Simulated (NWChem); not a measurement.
# One shape, several levels: SF2 (sulfur difluoride)

We compute a comparison of 6 runs (HF/STO-3G, HF/def2-SVP, B3LYP/6-31G*, PBE0/def2-SVP, SVWN5/def2-SVP, B3LYP/def2-SVPD) of SF2 (sulfur difluoride). 

The calculation is run with NWChem 7.3.0.

3 further runs of the same task are left out: 3 set aside as unsound or not needed.

**Experimental background.**

Sulfur difluoride (SF$_2$), free molecule

Sulfur difluoride is a bent triatomic molecule with a singlet ground state, $\tilde{X}\,^1A_1$ [5]. The data below refer to the gas, except for one set of vibrational frequencies measured in a matrix.

Microwave spectroscopy gives an S–F bond length of $1.5921$ Å and an F–S–F angle of $98.20^\circ$, as compiled in a reference work [2]. A second compilation lists $158.8$ pm and $98^\circ$ [1]. The two lengths differ by about $0.4$ pm, while the angles agree to the nearest degree.

The electric dipole moment is tabulated as $3.50 \times 10^{-30}$ C m [3] and as $1.05$ D [4], which are the same value to the precision quoted.

For the vibrational fundamentals of the ground state, a compilation of gas-phase spectroscopy gives $840$ cm$^{-1}$ for the symmetric stretch $\nu_1$, $357$ cm$^{-1}$ for the bend $\nu_2$ and $809$ cm$^{-1}$ for the antisymmetric stretch $\nu_3$ [7]. Later high-resolution work on the gas places $\nu_3$ a few wavenumbers higher. Compiled values for the matrix-isolated molecule are $825.4$, $357.5$ and $799.2$ cm$^{-1}$ in the same order [6]. The matrix values of the two stretches are thus lower by about $15$ and $10$ cm$^{-1}$, whereas the bend is almost unchanged. Anharmonicity puts the observed stretching fundamentals below the corresponding harmonic frequencies, by roughly $10$ cm$^{-1}$.

Three $5p$ Rydberg states have been observed by mass-selective (3+1) resonance-enhanced multiphoton ionization of $^{32}$SF$_2$, made by a pulsed discharge through SF$_6$ and argon in a molecular beam [5]. Their 0–0 band origins, given as three-photon energies above the vibrationless level of the ground state, are $71837$ cm$^{-1}$ for $\tilde{K}(5p_1)$, $72134$ cm$^{-1}$ for $\tilde{L}(5p_2)$ and $72336$ cm$^{-1}$ for $\tilde{M}(5p_3)$ [5]. These are energies between vibrational levels, and neither vertical excitation energies nor maxima of one-photon absorption. The symmetric S–F stretch, read from the band intervals of each progression, is $915$ cm$^{-1}$ in $\tilde{K}$, $912$ cm$^{-1}$ in $\tilde{L}$ and $926$ cm$^{-1}$ in $\tilde{M}$ [5]. These three frequencies describe the excited states and are to be compared with calculations on those states, not on the ground state.

Sources

[1] a printed reference work, on bonding and geometry of period 3 fluorides
[2] a printed reference work, on gas-phase molecular structures of inorganic molecules
[3] a printed reference work, on dipole and quadrupole moments of gas molecules
[4] a printed reference work, on electric dipole moments of small molecules
[5] "Observation of the 5p Rydberg states of sulfur difluoride radical by resonance-enhanced multiphoton ionization spectroscopy" (2008, arXiv:0808.1200)
[6] a printed reference work, on vibrational frequencies of triatomic metal halide molecules
[7] a printed reference work, on vibrational frequencies of triatomic metal halides

The runs below aren't set against these values.

## 1. The structure to begin with

SF2 has 3 atoms, charge 0, and is taken as a singlet. SMILES: `FSF`. Geometry: relaxed at PBE0-D4/def2-TZVP.

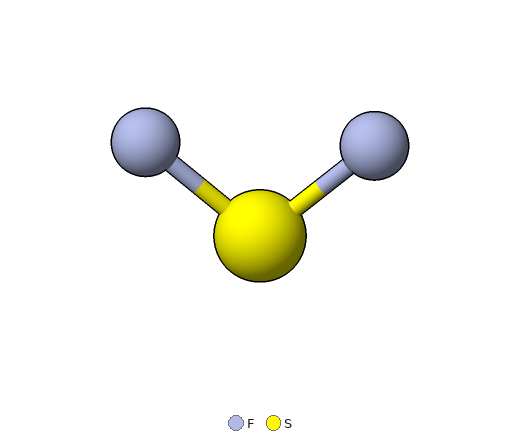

The structure, seen from a chosen angle (fluorine light blue, sulfur yellow).

## 2. Energy and gradient at HF/STO-3G (run 1)

Input file calc.nw:

```
start calc
memory stack 880 mb heap 220 mb global 1100 mb

geometry noautosym nocenter noautoz
 F      0.440140     1.116450     0.365400
 S     -0.601990     0.126530    -0.315250
 F      0.161840    -1.242970    -0.050150
end

basis spherical bse
 * library STO-3G
end

scf
 thresh 1e-08
 maxiter 80
 noprint "final vectors analysis"
end

task scf gradient
```

Launch:

```console
$ nwchem calc.nw > calc.out
```

Output:

```text
[...]
  functions       =    19
[...]
  wavefunction    = RHF
[...]
         Total SCF energy =   -589.168871045042
      One-electron energy =  -1049.874342356043
      Two-electron energy =    347.104322034850
 Nuclear repulsion energy =    113.601149276152
        Time for solution =      0.2s
[...]
                         RHF ENERGY GRADIENTS
    atom               coordinates                        gradient
                 x          y          z           x          y          z
   1 F       0.831744   2.109785   0.690506   -0.038711  -0.026716  -0.024162
   2 S      -1.137596   0.239107  -0.595736    0.069403  -0.014592   0.036345
   3 F       0.305833  -2.348873  -0.094770   -0.030691   0.041308  -0.012183
[...]
```

Run time: 0.87 s. Hardware: 1 thread of Intel Xeon Platinum 8488C (Sapphire Rapids), shared host; peak memory 0.099 GiB.

## 3. Energy and gradient at HF/def2-SVP (run 2)

Input file a.nw:

```
start a
title "F2S"
memory stack 880 mb heap 220 mb global 1100 mb

geometry noautosym nocenter noautoz
F     0.440140    1.116450    0.365400
S    -0.601990    0.126530   -0.315250
F     0.161840   -1.242970   -0.050150
end

basis "ao basis" spherical bse
* library def2-SVP
end

scf
thresh 1e-08
maxiter 80
print low
end

task scf gradient
```

Launch:

```console
$ nwchem a.nw > a.out
```

Output:

```text
[...]
  functions       =    46
[...]
  wavefunction    = RHF
[...]
         Total SCF energy =   -596.035129132473
      One-electron energy =  -1053.043579862482
      Two-electron energy =    343.407301453857
 Nuclear repulsion energy =    113.601149276152
        Time for solution =      1.1s
[...]
                         RHF ENERGY GRADIENTS
    atom               coordinates                        gradient
                 x          y          z           x          y          z
   1 F       0.831744   2.109785   0.690506    0.000947   0.003273   0.000884
   2 S      -1.137596   0.239107  -0.595736   -0.001094   0.000227  -0.000573
   3 F       0.305833  -2.348873  -0.094770    0.000146  -0.003501  -0.000310
 Task  times  cpu:        1.4s     wall:        1.4s
 Total times  cpu:        1.4s     wall:        1.4s
```

Wall time 2 s (1 thread of Intel Xeon Platinum 8488C (Sapphire Rapids), shared host); peak memory 0.1 GiB.

Runs 3 to 4 aren't shown in full; the table further down has their settings and results.

## 4. Energy and gradient at SVWN5/def2-SVP (run 5)

Input file input.xyz:

```xyz
3

F      0.440140     1.116450     0.365400
S     -0.601990     0.126530    -0.315250
F      0.161840    -1.242970    -0.050150
```

Input file input.nw:

```
start input
memory 2200 mb
charge 0

geometry units angstroms noautosym nocenter noautoz
 load format xyz input.xyz
end

basis "ao basis" spherical bse
 * library def2-SVP
end

dft
 xc slater vwn_5
 mult 1
 grid xfine
 convergence energy 1e-08
 iterations 100
 mulliken
end

task dft gradient
```

Launch:

```console
$ nwchem input.nw > input.out
```

Output:

```text
[...]
          Wavefunction type:  closed shell.
          No. of atoms     :     3
          No. of electrons :    34
[...]
          Charge           :     0
          Spin multiplicity:     1
[...]
          AO basis - number of functions:    46
[...]
              XC Information
              --------------
                        Slater Exchange Functional  1.000 local
                      VWN V Correlation Functional  1.000 local
[...]
 d= 0,ls=0.0,diis     1   -594.8115612271 -7.08D+02  3.17D-02  1.09D+00     0.3
[...]
 d= 0,ls=0.0,diis     8   -594.9033611970  5.15D-10  3.02D-06  4.03D-08     1.4
         Total DFT energy =     -594.903361196953
      One electron energy =    -1053.338095324354
           Coulomb energy =      388.779251674147
    Exchange-Corr. energy =      -43.945666822897
 Nuclear repulsion energy =      113.601149276152
[...]
      Total Density - Mulliken Population Analysis
     ---------------------------------------------
    Atom       Charge   Shell Charges
 -----------   ------   -------------------------------------------------------
    1 F    9     9.27   1.99  1.12  0.83  3.32  2.00  0.01
    2 S   16    15.46   2.00  1.98  1.35  0.56  5.92  1.70  1.73  0.22
    3 F    9     9.27   1.99  1.12  0.83  3.32  2.00  0.01
[...]
  wavefunction    = closed shell
                         DFT ENERGY GRADIENTS
    atom               coordinates                        gradient
                 x          y          z           x          y          z
   1 F       0.831744   2.109785   0.690506   -0.009347  -0.011501  -0.006397
   2 S      -1.137596   0.239107  -0.595736    0.015592  -0.003273   0.008165
   3 F       0.305833  -2.348873  -0.094770   -0.006245   0.014774  -0.001768
[...]
```

It took 2.4 s on 1 thread of Intel Xeon Platinum 8488C (Sapphire Rapids), shared host; peak memory 0.12 GiB.

## 5. Energy and forces at B3LYP/def2-SVPD (run 6)

Input file f2s.nw:

```
start f2s
memory 2200 mb

geometry units angstrom noautosym nocenter noautoz
  F      0.440140     1.116450     0.365400
  S     -0.601990     0.126530    -0.315250
  F      0.161840    -1.242970    -0.050150
end

basis spherical bse
  * library def2-SVPD
end

dft
  xc b3lyp
  grid xfine
  convergence energy 1e-08
  maxiter 100
  mulliken
  print medium
end

task dft gradient
```

Launch:

```console
$ nwchem f2s.nw > f2s.out
```

Output:

```text
[...]
          Wavefunction type:  closed shell.
          No. of atoms     :     3
          No. of electrons :    34
[...]
          Charge           :     0
          Spin multiplicity:     1
[...]
          AO basis - number of functions:    73
[...]
              XC Information
              --------------
                         B3LYP Method XC Potential
                     Hartree-Fock (Exact) Exchange  0.200
                        Slater Exchange Functional  0.800 local
                    Becke 1988 Exchange Functional  0.720 non-local
              Lee-Yang-Parr Correlation Functional  0.810
                  VWN I RPA Correlation Functional  0.190 local
[...]
 d= 0,ls=0.0,diis     1   -597.4928705037 -7.11D+02  1.57D-02  6.85D-01     0.9
[...]
 d= 0,ls=0.0,diis     8   -597.5668859933 -9.30D-10  2.14D-07  2.24D-10     6.2
         Total DFT energy =     -597.566885993335
      One electron energy =    -1052.921473268089
           Coulomb energy =      388.325431547426
    Exchange-Corr. energy =      -46.571993548823
 Nuclear repulsion energy =      113.601149276152
[...]
  wavefunction    = closed shell
                         DFT ENERGY GRADIENTS
    atom               coordinates                        gradient
                 x          y          z           x          y          z
   1 F       0.831744   2.109785   0.690506   -0.019805  -0.019007  -0.012957
   2 S      -1.137596   0.239107  -0.595736    0.034278  -0.007207   0.017950
   3 F       0.305833  -2.348873  -0.094770   -0.014473   0.026214  -0.004993
[...]
```

Run time: 8.7 s. Hardware: 1 thread of Intel Xeon Platinum 8488C (Sapphire Rapids), shared host; peak memory 0.12 GiB.

## 6. The series

```tsv
run	level	iteration cap	module	energy (Eh)	dipole moment (D)	largest force (eV/Å)	wall time
1	HF/STO-3G	80	scf	-589.168871	0.70	4.098	0.87 s
2	HF/def2-SVP	80	scf	-596.035129	–	0.181	2 s
3	B3LYP/6-31G* (spherical functions)	100	dft	-597.791679	1.14	1.431	5.7 s
4	PBE0/def2-SVP	100	dft	-597.192575	1.32	0.933	4.2 s
5	SVWN5/def2-SVP	100	dft	-594.903361	1.14	0.921	2.4 s
6	B3LYP/def2-SVPD	100	dft	-597.566886	1.10	2.024	8.7 s
```

## 7. What came out

| quantity | value |
| --- | --- |
| run 6: total energy | -597.56689 Eh |
| run 6: dipole moment | 1.10 D |
| run 6: HOMO energy | -7.18 eV |
| run 6: LUMO energy | -2.15 eV |
| run 6: HOMO–LUMO gap | 5.04 eV |
| run 6: largest force on an atom | 2.024 eV/Å |

Over runs 1, 3, 4, 5, 6 the dipole moment (its size) runs from 0.70 D (HF/STO-3G) to 1.32 D (PBE0/def2-SVP). The two ends differ in method and basis. Over runs 3, 4, 5, 6 the HOMO–LUMO gap runs from 2.98 eV (SVWN5/def2-SVP) to 5.81 eV (PBE0/def2-SVP). Totals of different functionals can't be ranked against each other. In run 1 the basis is minimal, so the values are rough. All runs together took 24 s, the longest 8.7 s.
